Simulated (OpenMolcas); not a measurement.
# S2 (sulfur dimer): UHF/STO-3G

What is the vertical ionisation energy of S2 (sulfur dimer) at UHF/STO-3G? 

The results are computed with OpenMolcas 26.06.

**Experimental background.**

Reference works put the equilibrium bond length of gaseous S₂ at 1.889 Å [7] and, rounded, 1.89 Å [8]. The harmonic stretching constant is 725.68 cm⁻¹ for ³²S₂ [7], with 725.6 cm⁻¹ also tabulated [8]; both are harmonic constants, not observed fundamentals. For dissociation into two sulfur atoms, compilations give 102.6 kcal/mol at 298 K [4], a figure that recurs as the S–S bond energy [5], and a D₀ of 4.38 eV [6]. D₀ is counted from the lowest vibrational level to ground-state atoms. A well depth calculated without spin-orbit coupling should therefore exceed it by about 0.09 eV, half from zero-point energy and half from the spin-orbit splitting of the atoms. The compiled enthalpy of formation of the gas is 30.80 ± 0.2 kcal/mol at 0 K [1] and 31.02 kcal/mol at 298.15 K, the latter relative to rhombic sulfur [2]; a third table has 129.03 kJ/mol [3], which falls between them. These enthalpies involve the solid element as well as the molecule, so the dissociation energy is the more direct comparison for a molecular calculation.

The first ionisation energy is compiled as 9.36 eV [9] and 9.4 eV [8], while a photoelectron value of 9.38 eV is quoted from earlier work [10]. The compiled electron affinity is 1.66 eV [11]. Double ionisation was measured by electron-ion coincidence spectroscopy on an effusive vapour from heated HgS, with ion selection used to exclude mercury contamination [10]. Spectra taken at photon energies of 40.81 and 90 eV were very similar and place vertical double ionisation at 27.3 ± 0.8 eV, leading to the ¹Σg⁺ state formed by removing the two outermost πg electrons [10]. By comparison with calculations, the next two dication states were assigned as 1 ³Σu⁺, a weak shoulder with an energy of 28.8 ± 0.8 eV, and 1 ³Δu, a stronger peak near 30.0 ± 0.8 eV [10]. In the charge-separated channel, which yields S⁺ + S⁺, the most prominent feature lies at 30.9 ± 0.8 eV and was identified as 1 ³Πg [10]. The error ranges of neighbouring dication states overlap.

Sources

[1] a printed reference work, on enthalpies of formation of small gas molecules
[2] a printed reference work, on heats and free energies of formation of compounds
[3] a printed reference work, on thermochemical and exergy tables of inorganic chemicals
[4] a printed reference work, on bond dissociation energies of gaseous molecules
[5] a printed reference work, on lone pairs, electronegativity and diatomic bond energies
[6] a printed reference work, on spectroscopic constants of diatomic molecules
[7] a printed reference work, on spectroscopic constants of diatomic molecules
[8] a printed reference work, on atomic polarizabilities and spectroscopic constants of diatomic molecules
[9] a printed reference work, on ionic radii, ionisation potentials and electron affinities
[10] "An experimental and theoretical characterization of the electronic structure of doubly ionised disulfur" (2022, doi:10.1038/s41598-022-16327-8)
[11] a printed reference work, on molecular dipole moments, polarizabilities and electron affinities

This is context; the session makes no direct comparison.

## (1) Starting point

The species is S2 (2 atoms), meant as a triplet with charge 0. SMILES: `S=S`. The bond length is the measured one.

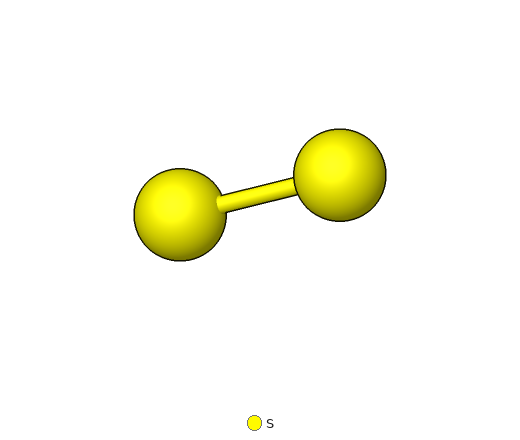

Viewed from a chosen angle; sulfur yellow.

## (2) Energy and forces at UHF/STO-3G

input.xyz reads:

```xyz
2

S      0.000000     0.000000     0.000000
S      0.000000     0.000000     1.889200
```

job.inp reads:

```
&GATEWAY
 BasLib=$CurrDir
 Coord=input.xyz
 Basis=STO-3G
 Group=NoSym

&SEWARD

&SCF
 UHF
 Spin=3
 PrOrbitals=0

&ALASKA
```

The basis set STO-3G is read from a file made from the Basis Set Exchange's data (not shown).

On the command line:

```bash
export MOLCAS_MEM=1860
pymolcas job.inp > job.log
```

What it wrote, cut to the lines that bear on the results:

```text
--- Start Module: gateway ---
[...]
--- Stop Module: gateway /rc=_RC_ALL_IS_WELL_ ---
[...]
      Basis functions           18
[...]
--- Start Module: scf ---
[...]
       Convergence after  10 Iterations
[...]
::    Total SCF energy                               -786.3197283663
[...]
      Total spin, S                                     1.0010591761
[...]
      Total electronic charge=   32.000000
      Total            charge=   -0.000000
[...]
      Dipole Moment (debye):
      Origin of the operator (angstrom)=    0.0000    0.0000    0.9446
                   X=  9.4279E-16               Y= -6.9809E-16               Z= -1.8434E-13           Total=  1.8435E-13
      Quadrupole Moment (debye*angstrom):
[...]
--- Stop Module: scf /rc=_RC_ALL_IS_WELL_ ---
--- Start Module: alaska ---
[...]
 *              Molecular gradients               *
 **************************************************
  Irreducible representation: a
 ------------------------------------------------------------------------------------------
                              X                       Y                       Z
 ------------------------------------------------------------------------------------------
  S1               -2.18908683769109E-17   -8.86620189157793E-17    1.02396785836945E-03
  S2                2.18908683769108E-17    8.86620189157789E-17   -1.02396785836945E-03
 ------------------------------------------------------------------------------------------
--- Stop Module: alaska /rc=_RC_ALL_IS_WELL_ ---
[...]
```

It took 1.7 s on 1 thread of Arm Neoverse V2, shared host; peak memory 0.37 GiB.

## (3) The doublet cation at the same level

input.xyz is that of step 2.

job.inp reads:

```
* S2 Hartree-Fock

&GATEWAY
 BASLIB=$CurrDir
 COORD=input.xyz
 BASIS=STO-3G
 GROUP=NoSym

&SEWARD

&SCF
 UHF
 CHARGE=1
 SPIN=2
 PRORBITALS=0

&ALASKA
```

The basis set STO-3G is read from a file made from the Basis Set Exchange's data (not shown).

On the command line:

```bash
export MOLCAS_MEM=1860
pymolcas job.inp > job.log
```

What it wrote, cut to the lines that bear on the results:

```text
--- Start Module: gateway ---
[...]
--- Stop Module: gateway /rc=_RC_ALL_IS_WELL_ ---
[...]
      Basis functions           18
[...]
--- Start Module: scf ---
[...]
       Convergence after  15 Iterations
[...]
::    Total SCF energy                               -786.0753579194
[...]
      Total spin, S                                     0.5004137511
[...]
      Total electronic charge=   31.000000
      Total            charge=    1.000000
[...]
      Dipole Moment (debye):
      Origin of the operator (angstrom)=    0.0000    0.0000    0.9446
                   X=  8.5357E-16               Y=  1.6868E-15               Z=  2.8081E-12           Total=  2.8081E-12
      Center of Charge (angstrom)
[...]
--- Stop Module: scf /rc=_RC_ALL_IS_WELL_ ---
--- Start Module: alaska ---
[...]
 *              Molecular gradients               *
 **************************************************
  Irreducible representation: a
 ------------------------------------------------------------------------------------------
                              X                       Y                       Z
 ------------------------------------------------------------------------------------------
  S1                1.00845558829818E-16   -2.17153976259913E-18   -4.99476638807046E-02
  S2               -1.00845558829818E-16    2.17153976259923E-18    4.99476638807117E-02
 ------------------------------------------------------------------------------------------
--- Stop Module: alaska /rc=_RC_ALL_IS_WELL_ ---
[...]
```

Run time: 1.8 s. Hardware: 1 thread of Arm Neoverse V2, shared host; peak memory 0.37 GiB.

## (4) What came out

Level: UHF/STO-3G.

| quantity | value |
| --- | --- |
| triplet S2: total energy | -786.31973 Eh |
| triplet S2: dipole moment | 0.00 D |
| triplet S2: HOMO energy (highest over α and β) | -6.65 eV |
| triplet S2: LUMO energy (lowest over α and β) | 5.05 eV |
| triplet S2: ⟨S²⟩ | 2.003 |
| triplet S2: largest force on an atom | 0.053 eV/Å |
| doublet cation: total energy | -786.07536 Eh |
| doublet cation: HOMO energy (highest over α and β) | -16.31 eV |
| doublet cation: LUMO energy (lowest over α and β) | -6.62 eV |
| doublet cation: ⟨S²⟩ | 0.751 |
| doublet cation: largest force on an atom | 2.568 eV/Å |
| vertical ionisation energy (to the doublet cation) | 6.650 eV |

The vertical ionisation energy comes to 6.65 eV (153 kcal/mol). In a minimal basis such a difference can be off by several eV, whatever the method.
